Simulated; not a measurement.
# An interface of Au on ZnSe, part 2 of 4

This session takes ZnSe and sets out to find the bulk's equilibrium cell, relax bulk Au, strain Au to the base's plane, then build the interface, and read its line-up and energy.

DFT PBE, scalar-relativistic, plane waves, PAW. Earlier steps stand in the parts before.

## Step 6: The film's bulk: Au

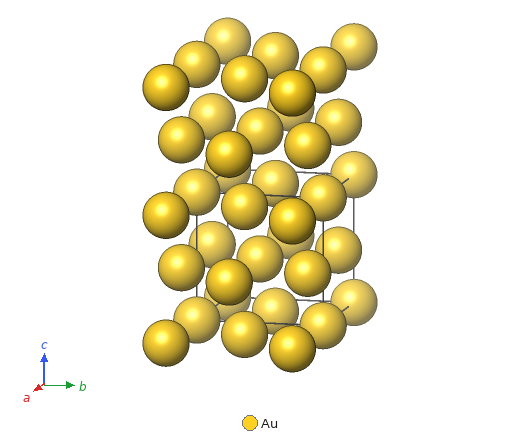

Bulk Au as given (gold amber).

## Step 7: A first look at the start (Au)

input.yaml reads:

```yaml
crystal:
  lattice:
    - [0.0, 2.08564427, 2.08564427]
    - [2.08564427, 0.0, 2.08564427]
    - [2.08564427, 2.08564427, 0.0]
  atoms:
    - { symbol: Au, position: [0.0, 0.0, 0.0] }
basis:
  ecutwfc: 420
kpoints:
  mp_grid: { grid: [8, 8, 8] }
hamiltonian:
  xc: pbe
scf:
  occupations: { method: gaussian, width: 0.1 }
output:
  forces: true
  stress: true
  eigenvalues: true
```

Command:

```bash
$ dft run input.yaml --threads 4 --pin off --max-ram 8192MiB --backend cpu --events-out ev --progress --plain --runs-dir out
```

Standard output, cut to the lines that bear on the results:

```text
Warning: RAYON_NUM_THREADS=4 ignored (pool sized by the plan → 4); use --threads N
[...]
Pseudopotentials: kind: paw
Pseudopotential: Au, paw, valence charge 19, recommended cutoff 420 eV (normal), Au.paw
Functional definition: PBE
[...]
Crystal: 1 atoms, lattice volume = 18.145 Å³
Basis set: ecut = 420 eV, 339 PW (Γ), exchange–correlation on 40×40×40 points (8 copies of the dense FFT grid, shifted against one another)
[...]
--- Forces (eV/Å), atoms counted from 1 ---
  atom   1  Au     0.00000000     0.00000000    -0.00000000
[...]
--- Stress (GPa, compression-positive) ---
       -0.602096      -0.000000       0.000000
        0.000000      -0.602096      -0.000000
       -0.000000       0.000000      -0.602096
  P = ⅓ Tr σ = -0.6021 GPa (-6.021 kbar)
--- Band table (eV; the first three rows and the last of 29) ---
  k-point 0: bands = ["-86.2541", "-37.6245", "-37.6245", "-37.6245", "9.7389", "14.6002", "14.6002", "14.6002", "15.9618", "15.9618", "33.5020", "37.1449", "37.1449", "37.1449"]
[...]
```

It took 0.58 s on 4 threads of Arm Neoverse N1, shared host; peak memory 0.26 GiB.

The probe gives pressure -0.6 GPa, largest force 0.00 eV/Å, gap on this mesh none (metal). The gap decides the next run's mesh: 18×18×18 points.

## Step 8: The relaxation (Au)

input.yaml: that of step 7 with these lines changed.

```diff
@@ -10,3 +10,3 @@
 kpoints:
-  mp_grid: { grid: [8, 8, 8] }
+  mp_grid: { grid: [18, 18, 18] }
 hamiltonian:
@@ -19 +19,10 @@
   eigenvalues: true
+  write_density: true
+  write_potential: true
+  elf: true
+  volumetric_format: npy
+relax:
+  adjacent_minimum: "off"
+  f_tol: 0.005
+  max_steps: 80
+  cell: { stress_tol: 0.05 }
```

Command:

```bash
$ dft run input.yaml --threads 4 --pin off --max-ram 8192MiB --backend cpu --events-out ev --progress --plain --runs-dir out
```

Standard output:

```text
Warning: RAYON_NUM_THREADS=4 ignored (pool sized by the plan → 4); use --threads N
Engine: dft, aarch64-unknown-linux-gnu
Pseudopotentials: kind: paw
Pseudopotential: Au, paw, valence charge 19, recommended cutoff 420 eV (normal), Au.paw
Functional definition: PBE
  parameter kappa = 0.804
  parameter beta = 0.06672455060314922
  exchange = pbe_x(kappa = kappa, mu = beta*pi^2/3)
  correlation = pbe_c(beta = beta)
Crystal: 1 atoms, lattice volume = 18.145 Å³
Basis set: ecut = 420 eV, 339 PW (Γ), exchange–correlation on 40×40×40 points (8 copies of the dense FFT grid, shifted against one another)
Bands: 14, of which v1, the nominal top of the filled ones, is band 10 counted from 1 (9 counted from 0)
Symmetry: 48 space group operations
Space group: Fm-3m (ITA 225), of the structure as read, at distance tolerance 2.6e-5 Å
k-points: 195 of 5832
Non-local potential: Au, projectors of the file, l = 0: 3, l = 1: 2, l = 2: 2, l = 3: 1
PAW form: soft (Blöchl's): semilocal exchange-correlation on the pseudo side does not see the compensation charge
PAW one-centre angular grid: Au, 590 points (default); XC on 64 Gauss nodes
Initial density: superposition of atomic densities (neutral atoms: chi_scale 0, normalization atom), corrected by the library's trained network
Initial wavefunctions: pseudopotential atomic-orbital guess
Functional: x = pbe(κ = 0.804, μ = 0.2195149727645171), c = pbe(β = 0.06672455060314922)
SCF iter   1: F=—  HF=-13149.328300 eV  |F-HF|=—  |Δ(HF+E_count)|=         —  Δρ=1.43e-3  dr2=5.62e-5  ethr=1.77e-3  ⟨swp⟩=4.7  Hψ=13742  notcnv=0
preconditioner: auto → none  [metal: Δε(μ)=0.047 eV  Ē_g=15.402 eV  σ=0.100 eV  W_gap=0.26  n_scr=8 (ndim 8)  ℏωp=28.9 eV  f_vac=0.000  D(μ)=0.25/eV (n_scr^D=0)  sad-step TF]
SCF iter   2: F=—  HF=-13149.328678 eV  |F-HF|=—  |Δ(HF+E_count)|=   3.78e-4  Δρ=8.04e-4  dr2=2.05e-5  ethr=2.96e-7  ⟨swp⟩=2.2  Hψ=6157  notcnv=0
SCF iter   3: F=—  HF=-13149.328760 eV  |F-HF|=—  |Δ(HF+E_count)|=   8.26e-5  Δρ=4.53e-5  dr2=2.13e-7  ethr=1.08e-7  ⟨swp⟩=2.0  Hψ=3738  notcnv=0
SCF iter   4: F=—  HF=-13149.328760 eV  |F-HF|=—  |Δ(HF+E_count)|=   7.15e-8  Δρ=2.88e-5  dr2=1.35e-7  ethr=1.12e-9  ⟨swp⟩=2.4  Hψ=4176  notcnv=0
iter 5 did not close the SCF: its close was put off for the readings that it lacked (scf_convergence_deferred on its scf_iter line)
SCF iter   5: F=-13149.328760 eV  HF=-13149.328760 eV  |F-HF|=4.60e-10  |Δ(HF+E_count)|=   4.51e-8  Δρ=5.49e-6  dr2=2.34e-9  ethr=7.11e-10  ⟨swp⟩=2.1  Hψ=3750  notcnv=0
SCF iter   6: F=-13149.328760 eV  HF=-13149.328760 eV  |F-HF|=9.09e-12  |Δ(HF+E_count)|=   1.10e-9  Δρ=6.93e-7  dr2=4.20e-11  ethr=1.23e-11  ⟨swp⟩=5.3  Hψ=14191  notcnv=0
SCF 1 converged in 6 iterations: F = -13149.328760 eV  dr2 = 4.20e-11
relax step   1: F+E_penalty+E_count = -13149.32876029 eV  Δ(F+E_penalty+E_count) = +0.000e0 eV  max|allowed force component| = 0.000e0 eV/Å  Δτ_max = 0.0000 Å  P = -1.324 GPa  Ω = 18.145 Å³  (6 SCF iters, dr2 threshold 1.00e-7 eV, accepted)
Crystal: 1 atoms, lattice volume = 17.687 Å³
Basis set: ecut = 420 eV, 331 PW (Γ), exchange–correlation on 40×40×40 points (8 copies of the dense FFT grid, shifted against one another)
Initial density: handed on by an earlier stage of this run
Initial wavefunctions: those handed on with the density
iter 1 solved again at ethr=3.09e-6 eV; its pass at ethr=3.10e-3 eV (dr2=5.88e-4 eV) is discarded
SCF iter   1: F=—  HF=-13149.327745 eV  |F-HF|=—  |Δ(HF+E_count)|=         —  Δρ=1.67e-3  dr2=5.29e-4  ethr=3.09e-6  ⟨swp⟩=1.9  Hψ=18721  notcnv=0
preconditioner: auto → none  [metal: Δε(μ)=0.026 eV  Ē_g=15.649 eV  σ=0.100 eV  W_gap=0.14  n_scr=8 (ndim 8)  ℏωp=29.3 eV  f_vac=0.000  D(μ)=0.26/eV (n_scr^D=0)]
SCF iter   2: F=—  HF=-13149.327614 eV  |F-HF|=—  |Δ(HF+E_count)|=   1.31e-4  Δρ=7.42e-4  dr2=4.14e-5  ethr=2.79e-6  ⟨swp⟩=2.0  Hψ=3692  notcnv=0
SCF iter   3: F=—  HF=-13149.327596 eV  |F-HF|=—  |Δ(HF+E_count)|=   1.81e-5  Δρ=2.95e-4  dr2=7.31e-6  ethr=2.18e-7  ⟨swp⟩=2.9  Hψ=4600  notcnv=0
SCF iter   4: F=—  HF=-13149.327595 eV  |F-HF|=—  |Δ(HF+E_count)|=   4.61e-7  Δρ=6.82e-5  dr2=3.49e-7  ethr=3.85e-8  ⟨swp⟩=1.0  Hψ=2732  notcnv=0
SCF iter   5: F=-13149.327595 eV  HF=-13149.327595 eV  |F-HF|=7.99e-10  |Δ(HF+E_count)|=   4.46e-8  Δρ=7.61e-6  dr2=3.42e-9  ethr=5.26e-10  ⟨swp⟩=7.0  Hψ=13868  notcnv=0
SCF 2 converged in 5 iterations: F = -13149.327595 eV  dr2 = 3.42e-9
relax step   2: F+E_penalty+E_count = -13149.32759512 eV  Δ(F+E_penalty+E_count) = +1.165e-3 eV  max|allowed force component| = 0.000e0 eV/Å  Δτ_max = 0.0000 Å  P = +2.354 GPa  Ω = 17.687 Å³  energy of the carried Pulay correction = +1.512e-4 eV  (5 SCF iters, dr2 threshold 1.00e-7 eV, rejected (line search))
Crystal: 1 atoms, lattice volume = 17.977 Å³
iter 1 solved again at ethr=9.73e-7 eV; its pass at ethr=3.10e-3 eV (dr2=1.85e-4 eV) is discarded
SCF iter   1: F=—  HF=-13149.329599 eV  |F-HF|=—  |Δ(HF+E_count)|=         —  Δρ=1.06e-3  dr2=2.18e-4  ethr=9.73e-7  ⟨swp⟩=1.9  Hψ=19033  notcnv=0
preconditioner: auto → none  [metal: Δε(μ)=0.042 eV  Ē_g=15.502 eV  σ=0.100 eV  W_gap=0.23  n_scr=8 (ndim 8)  ℏωp=29.0 eV  f_vac=0.000  D(μ)=0.25/eV (n_scr^D=0)]
SCF iter   2: F=—  HF=-13149.329551 eV  |F-HF|=—  |Δ(HF+E_count)|=   4.80e-5  Δρ=4.77e-4  dr2=1.76e-5  ethr=9.73e-7  ⟨swp⟩=2.0  Hψ=3726  notcnv=0
SCF iter   3: F=—  HF=-13149.329545 eV  |F-HF|=—  |Δ(HF+E_count)|=   5.53e-6  Δρ=1.88e-4  dr2=3.09e-6  ethr=9.29e-8  ⟨swp⟩=2.8  Hψ=4605  notcnv=0
SCF iter   4: F=—  HF=-13149.329543 eV  |F-HF|=—  |Δ(HF+E_count)|=   2.69e-6  Δρ=4.33e-5  dr2=1.45e-7  ethr=1.63e-8  ⟨swp⟩=1.0  Hψ=2730  notcnv=0
SCF iter   5: F=—  HF=-13149.329541 eV  |F-HF|=—  |Δ(HF+E_count)|=   1.59e-6  Δρ=4.81e-6  dr2=1.43e-9  ethr=7.64e-10  ⟨swp⟩=3.0  Hψ=4463  notcnv=0
SCF iter   6: F=-13149.329541 eV  HF=-13149.329541 eV  |F-HF|=0.00e0  |Δ(HF+E_count)|=  3.98e-10  Δρ=2.64e-7  dr2=9.92e-12  ethr=1.00e-12  ⟨swp⟩=3.9  Hψ=12423  notcnv=0
SCF 3 converged in 6 iterations: F = -13149.329541 eV  dr2 = 9.92e-12
relax step   3: F+E_penalty+E_count = -13149.32954122 eV  Δ(F+E_penalty+E_count) = -7.809e-4 eV  max|allowed force component| = 0.000e0 eV/Å  Δτ_max = 0.0000 Å  P = -0.053 GPa  Ω = 17.977 Å³  energy of the carried Pulay correction = +5.489e-5 eV  (6 SCF iters, accepted)
Crystal: 1 atoms, lattice volume = 17.971 Å³
iter 1 solved again at ethr=3.73e-10 eV; its pass at ethr=3.10e-3 eV (dr2=7.09e-8 eV) is discarded
SCF iter   1: F=—  HF=-13149.329545 eV  |F-HF|=—  |Δ(HF+E_count)|=         —  Δρ=2.48e-5  dr2=1.21e-7  ethr=3.73e-10  ⟨swp⟩=2.0  Hψ=17786  notcnv=0
preconditioner: auto → none  [metal: Δε(μ)=0.040 eV  Ē_g=15.499 eV  σ=0.100 eV  W_gap=0.22  n_scr=8 (ndim 8)  ℏωp=29.1 eV  f_vac=0.000  D(μ)=0.26/eV (n_scr^D=0)]
SCF iter   2: F=—  HF=-13149.329545 eV  |F-HF|=—  |Δ(HF+E_count)|=   1.97e-7  Δρ=1.12e-5  dr2=9.87e-9  ethr=3.73e-10  ⟨swp⟩=2.0  Hψ=3806  notcnv=0
SCF iter   3: F=-13149.329545 eV  HF=-13149.329545 eV  |F-HF|=2.15e-10  |Δ(HF+E_count)|=   2.73e-9  Δρ=4.41e-6  dr2=1.68e-9  ethr=3.64e-11  ⟨swp⟩=6.0  Hψ=11990  notcnv=0
SCF 4 converged in 3 iterations: F = -13149.329545 eV  dr2 = 1.68e-9
relax step   4: F+E_penalty+E_count = -13149.32954458 eV  Δ(F+E_penalty+E_count) = -3.360e-6 eV  max|allowed force component| = 0.000e0 eV/Å  Δτ_max = 0.0000 Å  P = +0.001 GPa  Ω = 17.971 Å³  energy of the carried Pulay correction = +5.715e-5 eV  (3 SCF iters, dr2 threshold 6.92e-9 eV, accepted)
Initial wavefunctions: pseudopotential atomic-orbital guess (no wavefunctions were taken with the density)
iter 1 solved again at ethr=1.20e-9 eV; its pass at ethr=3.10e-3 eV (dr2=2.29e-7 eV) is discarded
SCF iter   1: F=—  HF=-13149.329484 eV  |F-HF|=—  |Δ(HF+E_count)|=         —  Δρ=2.57e-5  dr2=2.34e-8  ethr=1.20e-9  ⟨swp⟩=4.2  Hψ=22928  notcnv=0
SCF iter   2: F=—  HF=-13149.329484 eV  |F-HF|=—  |Δ(HF+E_count)|=   2.23e-7  Δρ=1.14e-5  dr2=4.66e-9  ethr=1.23e-10  ⟨swp⟩=2.8  Hψ=4593  notcnv=0
SCF iter   3: F=—  HF=-13149.329484 eV  |F-HF|=—  |Δ(HF+E_count)|=   2.23e-9  Δρ=2.78e-6  dr2=1.03e-9  ethr=2.45e-11  ⟨swp⟩=2.4  Hψ=4164  notcnv=0
SCF iter   4: F=—  HF=-13149.329484 eV  |F-HF|=—  |Δ(HF+E_count)|=  2.02e-10  Δρ=6.32e-7  dr2=1.19e-11  ethr=5.41e-12  ⟨swp⟩=2.6  Hψ=4239  notcnv=0
SCF iter   5: F=-13149.329484 eV  HF=-13149.329484 eV  |F-HF|=3.64e-12  |Δ(HF+E_count)|=  3.82e-11  Δρ=1.29e-8  dr2=1.17e-14  ethr=1.00e-12  ⟨swp⟩=4.9  Hψ=9986  notcnv=0
SCF 5 converged in 5 iterations: F = -13149.329484 eV  dr2 = 1.17e-14
relax step   5: F+E_penalty+E_count = -13149.32948392 eV  Δ(F+E_penalty+E_count) = +6.065e-5 eV  max|allowed force component| = 0.000e0 eV/Å  Δτ_max = 0.0000 Å  P = +0.003 GPa  Ω = 17.971 Å³  stress off target by 2.91e-3 GPa  SCF on the basis re-selected at this cell (its energy is not comparable with the rows above)  (5 SCF iters)
basis re-selected at this cell: Δ(F+E_penalty+E_count) = +6.065e-5 eV, ΔP = +0.002 GPa vs the last step (what re-selecting the basis moved, of the pressure what is left beyond the Pulay correction that the steps carried, after the strain that the cell walked since its last selection, with what the two solves' SCF thresholds leave and, on support functions, any second-order correction that the steps lacked; it is no measure of the basis error at this ecutwfc). This SCF's stress stands 2.91e-3 GPa from its target on what of the cell is left free (relax.cell.stress_tol is 5.00e-2 GPa) and its largest allowed force component is 0.00e0 eV/Å (relax.f_tol is 5.00e-3 eV/Å): within both
SCF converged after 5 iterations
Free energy (F): -13149.329484 eV
Harris-Foulkes:  -13149.329484 eV  (|F-HF|=3.64e-12)
Internal energy: -13149.328203 eV  (E = F + TS)
E sigma→0 (E₀):  -13149.328843 eV
Entropy (-TS):   -0.001281 eV (-1.281 meV/atom)
Fermi energy:    19.171734 eV
--- Per-component energies (eV) ---
  E_band       = -229.652089
  E_kinetic    = 604.110335
  E_local      = -1782.957651  (includes V_loc(G=0)·N_el)
  E_nonlocal   = 74.381879
  E_hartree    = 755.588142
  E_xc         = -227.660325
  E_vxc        = -274.756916  (∫ρ·V_xc dr)
  E_paw        = -9706.755957  (= ΣΔE_a)
  E_vpaw       = -361.607402  (= ΣTr[D̂ρ^β])
  E_aug_tail   = 0.001385  (compensation charges beyond the density's cutoff)
  E_ewald      = -2866.036011
  E_smearing   = -0.001281  (= −TS)
  E_closure    = 0.000000  (closes the sum)
  Σ components = -13149.329484   (vs F -13149.329484, Δ=0.00e0)
--- Forces (eV/Å), atoms counted from 1 ---
  atom   1  Au    -0.00000000    -0.00000000     0.00000000
  max |Σ_I F_I| component: 5.75e-32 eV/Å
--- Stress (GPa, compression-positive) ---
        0.002906      -0.000000       0.000000
       -0.000000       0.002906      -0.000000
       -0.000000      -0.000000       0.002906
  P = ⅓ Tr σ = 0.0029 GPa (0.029 kbar)
--- Band table (eV; the first three rows and the last of 195) ---
  k-point 0: bands = ["-86.0453", "-37.4123", "-37.4123", "-37.4123", "9.8931", "14.7985", "14.7985", "14.7985", "16.1827", "16.1827", "33.7448", "37.4426", "37.4426", "37.4426"]
  k-point 1: bands = ["-86.0450", "-37.4177", "-37.4131", "-37.4131", "9.9963", "14.7666", "14.8331", "14.8331", "16.1674", "16.1674", "33.8564", "36.7323", "37.5543", "37.5543"]
  k-point 2: bands = ["-86.0442", "-37.4332", "-37.4155", "-37.4155", "10.2977", "14.6858", "14.9234", "14.9234", "16.1367", "16.1367", "34.0709", "35.2888", "37.8656", "37.8656"]
  k-point 194: bands = ["-86.0334", "-37.5396", "-37.5223", "-37.4817", "13.6021", "14.0783", "14.7200", "16.1107", "17.5768", "23.6864", "24.6712", "25.9996", "28.3306", "40.6747"]
--- Relaxed structure (4 steps of the walk, 3 accepted, 1 SCFs on fresh bases) ---
  F+E_penalty+E_count = -13149.32948392 eV   max|allowed force component| = 0.000e0 eV/Å   (the final SCF, on the basis selected at the relaxed cell)
  cell:  # Å, volume = 17.9705 Å³
    - [-7.006136545231433e-35, 2.0789480778269107, 2.0789480778269107]
    - [2.0789480778269107, 3.8215290246716924e-35, 2.0789480778269107]
    - [2.0789480778269107, 2.0789480778269107, -3.120915370148549e-34]
  atoms:
    - { symbol: Au, position: [0.0, 0.0, 0.0] }
```

It took 7.7 s on 4 threads of Arm Neoverse N1, shared host; peak memory 0.33 GiB.

The steps of the relaxation:

| step | energy from step 1 (eV/cell) | largest force component (eV/Å) | pressure (GPa) | volume (Å³) |
| --- | --- | --- | --- | --- |
| 1 | 0.0000 | 0.0000 | -1.32 | 18.14 |
| 2 | 0.0012 | 0.0000 | 2.35 | 17.69 |
| 3 | -0.0008 | 0.0000 | -0.05 | 17.98 |
| 4 | -0.0008 | 0.0000 | 0.00 | 17.97 |
| 5 | -0.0007 | 0.0000 | 0.00 | 17.97 |

Step 1 is the start. Step 5 repeats the geometry before it on a plane-wave basis chosen anew for that cell, so its energy need not be comparable with the rows above. Step 2 was tried and not accepted.

Lengths and angles in the start's conventional setting:

|  | before | after | change |
| --- | --- | --- | --- |
| a (Å) | 4.171 | 4.158 | -0.3 % |
| b (Å) | 4.171 | 4.158 | -0.3 % |
| c (Å) | 4.171 | 4.158 | -0.3 % |
| volume (Å³/atom) | 18.14 | 17.97 | -1.0 % |
| shortest distance (Å) | 2.950 | 2.940 | -0.3 % |
| space group (0.01 Å) | Fm-3m | Fm-3m | same |

Forces and stress were held to the start's 48 operations: a distortion of lower symmetry was not tested.

The maps below are laid out on this run's own conventional cell (a, b, c = 4.158, 4.158, 4.158 Å).

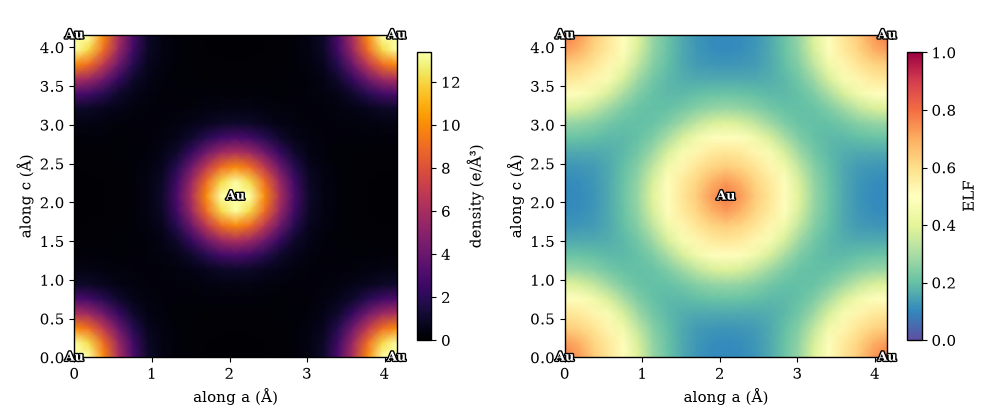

Density (left) and ELF (right) in a lattice plane of the grid's cell (edges 4.16 and 4.16 Å, at 0.000 of the third edge), which holds Au. Only atoms in the plane are labelled; the density scale stops at 13.37 e/Å³. Both are smooth fields of the valence electrons: close to the nuclei they are not physical.

## Step 9: Band edges and mean potential of the bulk

input.yaml reads:

```yaml
crystal:
  lattice:
    - [0.0, 2.8658805351, 2.8658805351]
    - [2.8658805351, 0.0, 2.8658805351]
    - [2.8658805351, 2.8658805351, 0.0]
  atoms:
    - { symbol: Zn, position: [0.0, 0.0, 0.0] }
    - { symbol: Se, position: [0.25, 0.25, 0.25] }
basis:
  ecutwfc: 420
kpoints:
  mp_grid: { grid: [8, 8, 8] }
  band_path: { path: [VBM, CBM], npoints: 2 }
hamiltonian:
  xc: pbe
scf:
  occupations: { method: gaussian, width: 0.02 }
output:
  forces: true
  stress: true
  eigenvalues: true
```

Command:

```bash
$ dft run input.yaml --threads 4 --pin off --max-ram 8192MiB --backend cpu --events-out ev --progress --plain --runs-dir out
```

Standard output, cut to the lines that bear on the results:

```text
Warning: RAYON_NUM_THREADS=4 ignored (pool sized by the plan → 4); use --threads N
[...]
Pseudopotentials: kind: paw
Pseudopotential: Zn, paw, valence charge 12, recommended cutoff 420 eV (normal), Zn.paw
Pseudopotential: Se, paw, valence charge 16, recommended cutoff 420 eV (normal), Se.paw
Functional definition: PBE
[...]
Crystal: 2 atoms, lattice volume = 47.077 Å³
[...]
  atom   2  Se    -0.00000000     0.00000000    -0.00000000
[...]
--- Stress (GPa, compression-positive) ---
        0.032274      -0.000000      -0.000000
        0.000000       0.032274       0.000000
       -0.000000       0.000000       0.032274
  P = ⅓ Tr σ = 0.0323 GPa (0.323 kbar)
--- Band table (eV; the first three rows and the last of 29) ---
  k-point 0: bands = ["-40.4590", "-40.4590", "-40.4590", "-40.4551", "-40.4551", "-6.7271", "-0.0995", "-0.0995", "-0.0995", "0.2415", "0.2415", "6.3239", "6.3239", "6.3239", "7.4785", "12.1430", "12.1430", "12.1430"]
[...]
```

Run time: 2.9 s. Hardware: 4 threads of Arm Neoverse N1, shared host; peak memory 0.35 GiB.

(Continued in part 3 of 4.)
